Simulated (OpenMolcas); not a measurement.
**HNO2 (nitrous acid): a chain of runs**

Aim: the energy (UHF/STO-3G), then the energy (CASSCF(4,4)/STO-3G), then the energy (CASPT2(4,4)/STO-3G), then the energy (SC-NEVPT2(4,4)/STO-3G), then a single-point energy (MRCI(4,4)/STO-3G) of HNO2 (nitrous acid). 

The calculation is run with OpenMolcas 26.06.

4 further runs of the same task are left out: 1 for a known fault of the program, 3 that didn't finish.

**Experimental background.**

Nitrous acid has planar trans and cis conformers, which need separate calculations. For the ideal gas at 0 K, a reference work gives formation enthalpies from the elements of $-17.37 \pm 0.32$ kcal/mol (trans) and $-16.85 \pm 0.32$ kcal/mol (cis) [1]. Another compilation gives $-78.66$ and $-76.57$ kJ/mol, respectively, for the gas [2]; these fit room temperature rather than 0 K, since the thermal shift makes the formation enthalpy more negative by roughly 6 kJ/mol. Both place trans lower, by $0.52$ kcal/mol [1] and $2.09$ kJ/mol [2]. Zero-point energy makes the 0 K formation enthalpies less negative than static reaction energies, by roughly 5 kcal/mol. The total dipole moment of the gas-phase cis conformer is compiled as $1.423$ D [4].

Infrared spectra were taken at 11 K in solid argon, on material sublimed from electron-irradiated ice and redeposited with the argon; both conformers were identified by comparison with literature band positions [3]. The trans lines include the O–H stretch at $3568.4$ cm$^{-1}$, the N=O stretch at $1688.1$ cm$^{-1}$ and, as the lower member of a close pair, the N–O–H bend at $1263.8$ cm$^{-1}$ [3]. For cis, the N=O stretch lies at $1632.8$ cm$^{-1}$ and the N–O stretch at $850.2$ cm$^{-1}$ [3]. These are anharmonic fundamentals of a molecule held in a matrix. A harmonic calculation should place the O–H stretch higher, by roughly 200 cm$^{-1}$, mostly through anharmonicity, with a smaller contribution from the lowering of this mode by argon.

Sources

[1] a printed reference work, on enthalpies of formation of small gas molecules
[2] a printed reference work, on thermochemical data and chemical exergy of inorganic compounds
[3] "VIZSLA -- Versatile Ice Zigzag Sublimation Setup for Laboratory Astrochemistry" (2021, arXiv:2107.00445)
[4] a printed reference work, on electric dipole moments of small molecules

This is context; the session makes no direct comparison.

## 1. The system as given

The species is HNO2 (4 atoms), meant as a singlet with charge 0. As SMILES, `O=NO`. The N2–O3 distance was set to 2.445 Å, away from the relaxed value. At this shape a bond of the SMILES string is far longer than usual.

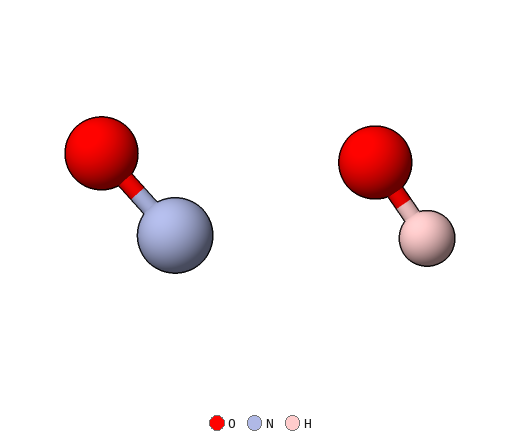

The structure, seen from a chosen angle (oxygen red, nitrogen light blue, hydrogen pink).

## 2. The energy at UHF/STO-3G (run 1)

The input, step1.inp:

```
* HNO2 Hartree-Fock
>>> EXPORT MOLCAS_PRINT=2

&GATEWAY
  BasLib
  $CurrDir
  BasisSet
  O.STO-3G....
  O1 0.925774 -0.593345 2.089805 angstrom
  O3 -0.362650 0.434660 -0.492650 angstrom
  End of Basis
  BasisSet
  N.STO-3G....
  N2 0.832274 -1.059975 1.029915 angstrom
  End of Basis
  BasisSet
  H.STO-3G....
  H4 -0.371140 -0.062490 -1.321980 angstrom
  End of Basis

&SEWARD

&SCF
  UHF
  Scramble
  0.25
  PrOrbitals
  1 1
```

The basis set STO-3G is read from a file made from the Basis Set Exchange's data (not shown).

On the command line:

```sh
$ export MOLCAS_MEM=1860
$ pymolcas step1.inp > step1.log
```

Output:

```text
--- Start Module: gateway ---
[...]
--- Stop Module: gateway /rc=_RC_ALL_IS_WELL_ ---
--- Start Module: seward ---
[...]
      Basis functions           16
--- Stop Module: seward /rc=_RC_ALL_IS_WELL_ ---
--- Start Module: scf ---
[...]
       Convergence after  82 Iterations
[...]
::    Total SCF energy                               -201.8972321856
[...]
      Total spin, S                                     0.7328078153
[...]
      Total electronic charge=   24.000000
      Total            charge=   -0.000000
[...]
      Dipole Moment (debye):
      Origin of the operator (angstrom)=    0.4316   -0.3711    0.8220
                   X= -4.3936E-03               Y= -5.3081E-01               Z= -8.8932E-01           Total=  1.0357E+00
      Quadrupole Moment (debye*angstrom):
[...]
--- Stop Module: scf /rc=_RC_ALL_IS_WELL_ ---
[...]
```

It took 3.3 s on 1 thread of Arm Neoverse V1, shared host; peak memory 0.37 GiB.

## 3. The energy at CASSCF(4,4)/STO-3G (run 2)

The input, step2.inp:

```
&GATEWAY
  BasLib=$CurrDir
  BasisSet
  O.STO-3G....
  O1 0.925774 -0.593345 2.089805 angstrom
  O3 -0.362650 0.434660 -0.492650 angstrom
  End of Basis
  BasisSet
  N.STO-3G....
  N2 0.832274 -1.059975 1.029915 angstrom
  End of Basis
  BasisSet
  H.STO-3G....
  H4 -0.371140 -0.062490 -1.321980 angstrom
  End of Basis

&SEWARD

&RASSCF
  FileOrb=$CurrDir/step1.UnaOrb
  Spin=1
  Nactel=4 0 0
  Inactive=10
  Ras2=4
  OrbListing=Nothing
```

The basis set STO-3G is read from a file made from the Basis Set Exchange's data (not shown).

On the command line:

```sh
$ export MOLCAS_MEM=1860
$ pymolcas step2.inp > step2.log
```

Output:

```text
--- Start Module: gateway ---
[...]
--- Stop Module: gateway /rc=_RC_ALL_IS_WELL_ ---
--- Start Module: seward ---
[...]
      Basis functions           16
--- Stop Module: seward /rc=_RC_ALL_IS_WELL_ ---
--- Start Module: rasscf ---
[...]
      Number of active orbitals                  4
[...]
      Spin quantum number                      0.0
[...]
      Active orbitals                            4
[...]
      Number of CSFs                            20
[...]
      Number of root(s) required                 1
[...]
      Convergence after 30 iterations
[...]
      printout of CI-coefficients larger than  0.05 for root  1
      energy=    -201.945672
      conf/sym  1111     Coeff  Weight
             1  2200  -0.76613 0.58695
             6  2020   0.59203 0.35050
            14  0202   0.19376 0.03754
            20  0022  -0.14914 0.02224
      Natural orbitals and occupation numbers for root  1
      sym 1:   1.877666   1.251749   0.748248   0.122337
      ************************************************************************************************************************
      *                                                    Final results                                                     *
[...]
::    RASSCF root number  1 Total energy:   -201.94567220
[...]
      Total electronic charge=   24.000000
      Total            charge=   -0.000000
[...]
      Dipole Moment (debye):
      Origin of the operator (angstrom)=    0.4316   -0.3711    0.8220
                   X=  3.9208E-02               Y= -5.2835E-01               Z= -7.2264E-01           Total=  8.9605E-01
      Quadrupole Moment (debye*angstrom):
[...]
--- Stop Module: rasscf /rc=_RC_ALL_IS_WELL_ ---
[...]
```

Wall time 2.2 s (1 thread of Arm Neoverse V1, shared host); peak memory 0.37 GiB.

## 4. A single-point energy at CASPT2(4,4)/STO-3G (run 3)

The input, step3.inp:

```
&GATEWAY
 BasLib=$CurrDir
 BasisSet
 O.STO-3G....
 O1 0.925774 -0.593345 2.089805 angstrom
 O3 -0.362650 0.434660 -0.492650 angstrom
 End of Basis
 BasisSet
 N.STO-3G....
 N2 0.832274 -1.059975 1.029915 angstrom
 End of Basis
 BasisSet
 H.STO-3G....
 H4 -0.371140 -0.062490 -1.321980 angstrom
 End of Basis

&SEWARD

&RASSCF
 FileOrb=$CurrDir/step2.RasOrb
 Spin=1
 Nactel=4 0 0
 Inactive=10
 Ras2=4
 OrbListing=Nothing

&CASPT2
 Imaginary=0.1
 Frozen=3
```

The basis set STO-3G is read from a file made from the Basis Set Exchange's data (not shown).

On the command line:

```sh
$ export MOLCAS_MEM=1860
$ pymolcas step3.inp > step3.log
```

Output:

```text
--- Start Module: gateway ---
[...]
--- Stop Module: gateway /rc=_RC_ALL_IS_WELL_ ---
[...]
      Basis functions           16
[...]
--- Start Module: rasscf ---
[...]
      Number of active orbitals                  4
[...]
      Spin quantum number                      0.0
[...]
      Active orbitals                            4
[...]
      Number of CSFs                            20
[...]
      Number of root(s) required                 1
[...]
      Convergence after  4 iterations
[...]
      printout of CI-coefficients larger than  0.05 for root  1
      energy=    -201.945672
      conf/sym  1111     Coeff  Weight
             1  2200  -0.76613 0.58695
             6  2020   0.59203 0.35050
            14  0202   0.19376 0.03754
            20  0022  -0.14914 0.02224
      Natural orbitals and occupation numbers for root  1
      sym 1:   1.877667   1.251749   0.748247   0.122337
      ************************************************************************************************************************
      *                                                    Final results                                                     *
[...]
::    RASSCF root number  1 Total energy:   -201.94567220
[...]
      Total electronic charge=   24.000000
      Total            charge=   -0.000000
[...]
      Dipole Moment (debye):
      Origin of the operator (angstrom)=    0.4316   -0.3711    0.8220
                   X=  3.9216E-02               Y= -5.2835E-01               Z= -7.2263E-01           Total=  8.9604E-01
      Quadrupole Moment (debye*angstrom):
[...]
--- Stop Module: rasscf /rc=_RC_ALL_IS_WELL_ ---
--- Start Module: caspt2 ---
[...]
 ###    WARNING: User changed nr of frozen orbitals.                         ###
 ###############################################################################
[...]
      E2 (Variational):          -0.0851474395
      Total energy:            -202.0308196412
[...]
      Reference weight:           0.96249
[...]
::    CASPT2 Root  1     Total energy:   -202.03081964
[...]
--- Stop Module: caspt2 /rc=_RC_ALL_IS_WELL_ ---
[...]
```

Wall time 1.7 s (1 thread of Arm Neoverse V1, shared host); peak memory 0.37 GiB.

## 5. The energy at SC-NEVPT2(4,4)/STO-3G (run 4)

The input, step4.input:

```
* HNO2 NEVPT2

&GATEWAY
  BasLib = $CurrDir
  BasisSet
  O.STO-3G....
  O1 0.925774 -0.593345 2.089805 angstrom
  O3 -0.362650 0.434660 -0.492650 angstrom
  End of Basis
  BasisSet
  N.STO-3G....
  N2 0.832274 -1.059975 1.029915 angstrom
  End of Basis
  BasisSet
  H.STO-3G....
  H4 -0.371140 -0.062490 -1.321980 angstrom
  End of Basis

&SEWARD

&RASSCF
  FileOrb = $CurrDir/step2.RasOrb
  Spin = 1
  Nactel = 4 0 0
  Inactive = 10
  Ras2 = 4
  OrbListing = Nothing

&CASPT2
  SC-NEVPT2
  Frozen = 3
```

The basis set STO-3G is read from a file made from the Basis Set Exchange's data (not shown).

On the command line:

```sh
$ export MOLCAS_MEM=1860
$ pymolcas step4.input > step4.log
```

Output:

```text
--- Start Module: gateway ---
[...]
--- Stop Module: gateway /rc=_RC_ALL_IS_WELL_ ---
[...]
      Basis functions           16
[...]
--- Start Module: rasscf ---
[...]
      Number of active orbitals                  4
[...]
      Spin quantum number                      0.0
[...]
      Active orbitals                            4
[...]
      Number of CSFs                            20
[...]
      Number of root(s) required                 1
[...]
      Convergence after  4 iterations
[...]
      printout of CI-coefficients larger than  0.05 for root  1
      energy=    -201.945672
      conf/sym  1111     Coeff  Weight
             1  2200  -0.76613 0.58695
             6  2020   0.59203 0.35050
            14  0202   0.19376 0.03754
            20  0022  -0.14914 0.02224
      Natural orbitals and occupation numbers for root  1
      sym 1:   1.877667   1.251749   0.748247   0.122337
      ************************************************************************************************************************
      *                                                    Final results                                                     *
[...]
::    RASSCF root number  1 Total energy:   -201.94567220
[...]
      Total electronic charge=   24.000000
      Total            charge=   -0.000000
[...]
      Dipole Moment (debye):
      Origin of the operator (angstrom)=    0.4316   -0.3711    0.8220
                   X=  3.9216E-02               Y= -5.2835E-01               Z= -7.2263E-01           Total=  8.9604E-01
      Quadrupole Moment (debye*angstrom):
[...]
--- Stop Module: rasscf /rc=_RC_ALL_IS_WELL_ ---
--- Start Module: caspt2 ---
[...]
 ###    WARNING: User changed nr of frozen orbitals.                         ###
 ###############################################################################
[...]
      E2 (Variational):          -0.0826526425
[...]
      E2 (Variational):          -0.0822899349
      Total energy:            -202.0279621366
[...]
      Reference weight:           0.96544
[...]
::    SC-NEVPT2 Root  1     Total energy:   -202.02796214
[...]
--- Stop Module: caspt2 /rc=_RC_ALL_IS_WELL_ ---
[...]
```

It took 1.7 s on 1 thread of Arm Neoverse V1, shared host; peak memory 0.37 GiB.

## 6. A single-point energy at MRCI(4,4)/STO-3G (run 5)

The input, step5.input:

```
* HNO2 MRCI

&gateway
 baslib
 $CurrDir
 basisset
 O.STO-3G....
 O1 0.925774 -0.593345 2.089805 angstrom
 O3 -0.362650 0.434660 -0.492650 angstrom
 End of Basis
 basisset
 N.STO-3G....
 N2 0.832274 -1.059975 1.029915 angstrom
 End of Basis
 basisset
 H.STO-3G....
 H4 -0.371140 -0.062490 -1.321980 angstrom
 End of Basis

&seward

&rasscf
 fileorb
 $CurrDir/step2.RasOrb
 spin
 1
 nactel
 4 0 0
 inactive
 10
 ras2
 4
 orblisting
 Nothing

&motra
 lumorb
 frozen
 3

&guga
 electrons
 18
 spin
 1
 inactive
 7
 active
 4
 ciall
 1

&mrci
 sdci
```

The basis set STO-3G is read from a file made from the Basis Set Exchange's data (not shown).

On the command line:

```sh
$ export MOLCAS_MEM=1860
$ pymolcas step5.input > step5.log
```

Output:

```text
--- Start Module: gateway ---
[...]
--- Stop Module: gateway /rc=_RC_ALL_IS_WELL_ ---
[...]
      Basis functions           16
[...]
      Number of active orbitals                  4
[...]
      Spin quantum number                      0.0
[...]
      Active orbitals                            4
[...]
      Number of CSFs                            20
[...]
      Number of root(s) required                 1
[...]
      Convergence after  4 iterations
[...]
      printout of CI-coefficients larger than  0.05 for root  1
      energy=    -201.945672
      conf/sym  1111     Coeff  Weight
             1  2200  -0.76613 0.58695
             6  2020   0.59203 0.35050
            14  0202   0.19376 0.03754
            20  0022  -0.14914 0.02224
      Natural orbitals and occupation numbers for root  1
      sym 1:   1.877667   1.251749   0.748247   0.122337
      ************************************************************************************************************************
      *                                                    Final results                                                     *
[...]
::    RASSCF root number  1 Total energy:   -201.94567220
[...]
      Dipole Moment (debye):
      Origin of the operator (angstrom)=    0.4316   -0.3711    0.8220
                   X=  3.9216E-02               Y= -5.2835E-01               Z= -7.2263E-01           Total=  8.9604E-01
      Quadrupole Moment (debye*angstrom):
[...]
      *** WARNING: Default frozen orbitals is overwritten by user input.
      *** Default values:   3
[...]
--- Start Module: guga ---
[...]
--- Stop Module: guga /rc=_RC_ALL_IS_WELL_ ---
--- Start Module: mrci ---
[...]
       (But an ACPF correction will be computed)
       USE THE DEFAULT ACPF G-VALUE GFAC=  0.11111111111111110
[...]
                      CI ENERGY:  -202.05040608
[...]
                ACPF CORRECTION:    -0.00670000
[...]
      Total electronic charge=   24.000000
      Total            charge=    0.000000
[...]
     ACPF CORRECTION:     -0.00670000
[...]
  CI State   1     Total energy:   -202.05040608     QDav:     -0.00759826     QACPF:     -0.00670000
[...]
--- Stop Module: mrci /rc=_RC_ALL_IS_WELL_ ---
[...]
```

It took 3.6 s on 1 thread of Arm Neoverse V1, shared host; peak memory 0.37 GiB.

## 7. What came out

| quantity | value |
| --- | --- |
| run 1, UHF/STO-3G: total energy | -201.89723 Eh |
| run 1, UHF/STO-3G: dipole moment | 1.04 D |
| run 1, UHF/STO-3G: HOMO energy | -8.72 eV |
| run 1, UHF/STO-3G: LUMO energy | 6.84 eV |
| run 1, UHF/STO-3G: HOMO–LUMO gap | 15.56 eV |
| run 1, UHF/STO-3G: ⟨S²⟩ | 1.270 |
| run 2, CASSCF(4,4)/STO-3G: total energy | -201.94567 Eh |
| run 2, CASSCF(4,4)/STO-3G: dipole moment (CASSCF density) | 0.90 D |
| run 3, CASPT2(4,4)/STO-3G: total energy | -202.03082 Eh |
| run 3, CASPT2(4,4)/STO-3G: dipole moment (CASSCF density) | 0.90 D |
| run 4, SC-NEVPT2(4,4)/STO-3G: total energy | -202.02796 Eh |
| run 4, SC-NEVPT2(4,4)/STO-3G: dipole moment (CASSCF density) | 0.90 D |
| run 5, MRCI(4,4)/STO-3G: total energy | -202.05041 Eh |
| run 5, MRCI(4,4)/STO-3G: dipole moment (CASSCF density) | 0.90 D |

In words: ⟨S²⟩ (run 1, UHF/STO-3G) is 1.27 where a pure singlet has 0.00: the reference is spin-contaminated. Mulliken charges (run 2, CASSCF(4,4)/STO-3G) run from -0.17 on O3 to +0.17 on H4; they depend strongly on the basis. Mulliken charges (run 4, SC-NEVPT2(4,4)/STO-3G) of the CASSCF density run from -0.17 on O3 to +0.17 on H4. Mulliken charges (run 5, MRCI(4,4)/STO-3G) of the CASSCF density run from -0.17 on O3 to +0.17 on H4.
